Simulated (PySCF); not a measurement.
# PF3 (SMILES FP(F)F): PBE0/STO-3G

Aim: the energy change on altering one bond length of PF3 at PBE0/STO-3G, from 2 runs. The job is set up through a Python script.

The calculation is run with PySCF 2.14.0.

13 further runs of the same task are left out: 4 that didn't finish, 9 set aside as unsound or not needed.

**What is known from experiment.**

These values describe the free PF₃ molecule in the gas phase, a pyramidal symmetric top, and all come from reference works. The rotational constant for the axes perpendicular to the symmetry axis (A = B) is 7819.9 MHz, compiled from rotational spectroscopy [5]. Another compilation gives 0.260847 cm⁻¹ [4], which on conversion agrees to about 0.1 MHz.

All four fundamentals appear in two compilations each. The symmetric stretch ν₁ (A₁) is put at 893.2 cm⁻¹ [2] and 892 cm⁻¹ [3], and the symmetric bend ν₂ (A₁) at 486.5 cm⁻¹ [2] and 487 cm⁻¹ [3]. The degenerate stretch ν₃ (E) is put at 858.4 cm⁻¹ [2] and 860 cm⁻¹ [1], and the degenerate bend ν₄ (E) at 345.6 cm⁻¹ [2] and 344 cm⁻¹ [1]. Within each pair the difference is below 2 cm⁻¹. Because these are observed fundamentals, harmonic wavenumbers calculated for the static molecule should lie higher, by roughly 10 cm⁻¹ for the stretches.

The dipole moment is given as 1.03 D [9] and 1.0 D [7]. For the geometry, one work gives a P–F length of 157 pm and an F–P–F angle of 97.7° [6]. Another gives a length of 1.56 Å, from gas electron diffraction or microwave work [8].

The first ionisation energy is 12.30 eV [13]. This matches the vertical energy usually reported for PF₃; the adiabatic energy is lower. The electron affinity is given as −1 eV [13], the negative sign meaning that the anion lies above the neutral molecule and a free electron.

The enthalpy of formation is less settled. The standard value for the gas is given as −958.4 kJ/mol [10], whereas other compilations have about −919 kJ/mol. A value of −944.8 kJ/mol, derived from the reaction of CaF₂ with PCl₃ [12], is 13.6 kJ/mol less negative than the first. An older value for the ideal gas, formed from the elements at 0 K, is −224.0 ± 0.9 kcal/mol [11]. Any comparison must use the same reference form of phosphorus, since red phosphorus lies below white by roughly 18 kJ/mol per mole of atoms.

Three geometric values are doubtful. A P–F length of 1.54 Å [7] is an old value and is short against the usual 1.57 Å. The accompanying F–P–F angle of 104° [7] is also old and is clearly too wide, the usual angle being about 97.8°. An angle of 96.9°, from gas electron diffraction or microwave work [8], is much closer but still slightly low, and later gas-phase work favours the larger angle.

Sources

[1] a printed reference work, on vibrational frequencies and rotational constants of small molecules
[2] a printed reference work, on vibrational frequencies of pyramidal inorganic molecules and ions
[3] a printed reference work, on rotational constants, vibrational frequencies and rotation barriers of molecules
[4] a printed reference work, on rotational constants and geometries of four-atomic molecules
[5] a printed reference work, on rotational energy levels of symmetric rotor molecules
[6] a printed reference work, on bonding and geometry of period 3 fluorides
[7] a printed reference work, on dipole moments and bond data of small molecules
[8] a printed reference work, on shapes of AB3 molecules and bond angles
[9] a printed reference work, on dielectric and dipole properties of inorganic substances
[10] a printed reference work, on standard thermodynamic properties of inorganic substances
[11] a printed reference work, on enthalpies of formation of small gas molecules
[12] a printed reference work, on thermochemistry and electrode potentials of phosphorus compounds
[13] a printed reference work, on absolute electronegativity and hardness of atoms and ligands

The runs below aren't set against these values.

### Step 1. The structure to begin with

PF3 has 4 atoms, charge 0, and is taken as a singlet. SMILES: `FP(F)F`. The shape is that of a PBE0-D4/def2-TZVP optimisation.

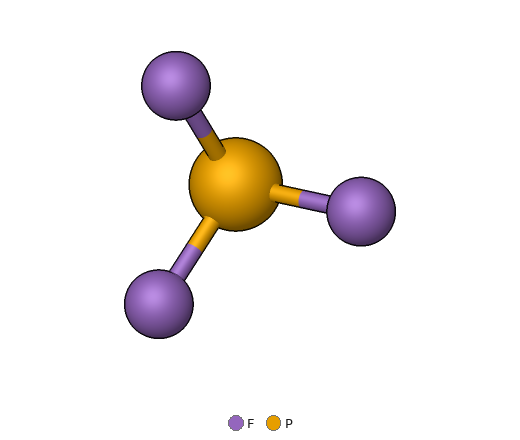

The structure, seen from a chosen angle (fluorine purple, phosphorus amber).

### Step 2. The energy at PBE0/STO-3G

File run.py:

```python
from pyscf import gto, dft

system = gto.M(
    atom='''
F    0.834400  -0.663200   0.874500
P   -0.297500   0.314600   0.392300
F   -1.061900  -0.696500  -0.536900
F    0.525000   1.045200  -0.730000
''',
    spin=0,
    max_memory=1860,
    verbose=4,
    basis='sto-3g',
    charge=0,
)

ks = dft.RKS(system, xc='pbe0')
ks.conv_tol = 1e-10
ks.grids.level = 5
ks.kernel()
if not ks.converged:
    ks = ks.newton().run(ks.mo_coeff, ks.mo_occ)

etot = ks.e_tot
print('E(%s) = %.9f' % ('PBE0', etot))
```

Run with:

```sh
$ OMP_NUM_THREADS=1 python run.py
```

The program printed:

```text
PySCF version 2.14.0

[INPUT] num. atoms = 4
[INPUT] num. electrons = 42
[INPUT] charge = 0
[INPUT] spin (= nelec alpha-beta = 2S) = 0
[INPUT] symmetry False subgroup None
[INPUT] Mole.unit = angstrom
[INPUT] Symbol           X                Y                Z      unit          X                Y                Z       unit  Magmom
[INPUT]  1 F      0.834400000000  -0.663200000000   0.874500000000 AA    1.576787478337  -1.253266365812   1.652565495932 Bohr   0.0
[INPUT]  2 P     -0.297500000000   0.314600000000   0.392300000000 AA   -0.562193522058   0.594507838788   0.741339558667 Bohr   0.0
[INPUT]  3 F     -1.061900000000  -0.696500000000  -0.536900000000 AA   -2.006700171676  -1.316194245760  -1.014593956279 Bohr   0.0
[INPUT]  4 F      0.525000000000   1.045200000000  -0.730000000000 AA    0.992106215397   1.975141745395  -1.379500070932 Bohr   0.0

nuclear repulsion = 190.762092590798
number of shells = 14
number of NR pGTOs = 72
number of NR cGTOs = 24
basis = sto-3g
ecp = {}

******** <class 'pyscf.dft.rks.RKS'> ********
method = RKS
initial guess = minao
damping factor = 0
level_shift factor = 0
DIIS = <class 'pyscf.scf.diis.CDIIS'>
diis_start_cycle = 1
diis_space = 8
diis_damp = 0
SCF conv_tol = 1e-10
SCF conv_tol_grad = None
SCF max_cycles = 50
direct_scf = True
direct_scf_tol = 1e-13
XC library pyscf.dft.libxc version 7.0.0
    S. Lehtola, C. Steigemann, M. J.T. Oliveira, and M. A.L. Marques.,  SoftwareX 7, 1–5 (2018)
XC functionals = pbe0
radial grids:
    Treutler-Ahlrichs [JCP 102, 346 (1995); DOI:10.1063/1.469408] (M4) radial grids

becke partition: Becke, JCP 88, 2547 (1988); DOI:10.1063/1.454033
pruning grids: <function nwchem_prune>
grids dens level: 5
symmetrized grids: False
atomic radii adjust function: <function treutler_atomic_radii_adjust>
small_rho_cutoff = 0
Set gradient conv threshold to 1e-05
Initial guess from minao.
tot grids = 175224
init E= -632.669798258293
  HOMO = -0.316361692891639  LUMO = 0.0872347369290468  gap/eV = 10.98242
cycle= 1 E= -632.126874252179  delta_E= 0.543  |g|= 0.602  |ddm|= 2.71
  HOMO = -0.0986772628398376  LUMO = 0.226228669679492  gap/eV = 8.84114
cycle= 2 E= -632.173632746723  delta_E= -0.0468  |g|= 0.545  |ddm|= 1.85
  HOMO = -0.140895764966611  LUMO = 0.256090738367787  gap/eV = 10.80255
cycle= 3 E= -632.285572260797  delta_E= -0.112  |g|= 0.00306  |ddm|= 0.843
  HOMO = -0.142914070900769  LUMO = 0.25631157037493  gap/eV = 10.86348
cycle= 4 E= -632.285579538429  delta_E= -7.28e-06  |g|= 0.000377  |ddm|= 0.01
  HOMO = -0.142861599975894  LUMO = 0.256390772144543  gap/eV = 10.86421
cycle= 5 E= -632.285579685769  delta_E= -1.47e-07  |g|= 7.4e-05  |ddm|= 0.0016
  HOMO = -0.142862813986806  LUMO = 0.256388878413495  gap/eV = 10.86419
cycle= 6 E= -632.28557968669  delta_E= -9.21e-10  |g|= 6.67e-05  |ddm|= 0.00026
  HOMO = -0.142863036404039  LUMO = 0.256385314238593  gap/eV = 10.86410
cycle= 7 E= -632.285579688524  delta_E= -1.83e-09  |g|= 9e-07  |ddm|= 0.000119
  HOMO = -0.142863007128207  LUMO = 0.256385365099275  gap/eV = 10.86410
cycle= 8 E= -632.285579688524  delta_E= -4.55e-13  |g|= 3.66e-08  |ddm|= 2.56e-06
  HOMO = -0.142863010789643  LUMO = 0.256385376048424  gap/eV = 10.86410
Extra cycle  E= -632.285579688524  delta_E=    0  |g|= 2.65e-08  |ddm|= 1.2e-07
converged SCF energy = -632.285579688524
E(PBE0) = -632.285579689
```

Run time: 3.6 s. Hardware: 1 thread of Arm Neoverse V1, shared host; peak memory 0.22 GiB.

### Step 3. The distorted shape, same level

File run.py:

```python
from pyscf import gto, dft

mol = gto.Mole()
mol.atom = 'F 1.739912 -1.445433 1.260256; P -0.297500 0.314600 0.392300; F -1.061900 -0.696500 -0.536900; F 0.525000 1.045200 -0.730000'
mol.charge = 0
mol.max_memory = 1860
mol.basis = 'sto-3g'
mol.verbose = 3
mol.build()

mf = dft.RKS(mol)
mf.xc = 'pbe0'
mf.conv_tol = 1e-10
mf.grids.level = 5
mf.kernel()
if not mf.converged:
    mf = mf.newton().run(mf.mo_coeff, mf.mo_occ)

energy = mf.e_tot
print('Final energy', energy)
```

Run with:

```sh
$ OMP_NUM_THREADS=1 python run.py
```

The program printed:

```text
converged SCF energy = -632.112107053817
Final energy -632.112107053817
```

Wall time 12 s (1 thread of Arm Neoverse V1, shared host); peak memory 0.22 GiB.

### Step 4. What came out

At PBE0/STO-3G:

| quantity | value |
| --- | --- |
| first shape: total energy | -632.28558 Eh |
| first shape: dipole moment | 0.70 D |
| first shape: HOMO energy | -3.89 eV |
| first shape: LUMO energy | 6.98 eV |
| first shape: HOMO–LUMO gap | 10.86 eV |
| distorted shape: total energy | -632.11211 Eh |
| distorted shape: dipole moment | 2.63 D |
| distorted shape: HOMO energy | -2.37 eV |
| distorted shape: LUMO energy | 0.32 eV |
| distorted shape: HOMO–LUMO gap | 2.69 eV |
| energy change with the F1–P2 bond stretched from 1.572 to 2.829 Å | 4.720 eV |

What this shows: One bond (distorted shape) is far stretched, which a spin-restricted single reference describes badly; a broken-symmetry solution may lie lower. With the F1–P2 bond stretched from 1.572 to 2.829 Å the energy rises by 4.72 eV (455 kJ/mol). The first shape isn't relaxed at this level, so the change isn't measured from a minimum. A restricted reference can't describe the breaking bond well at this length. The minimal basis adds a large error of its own.
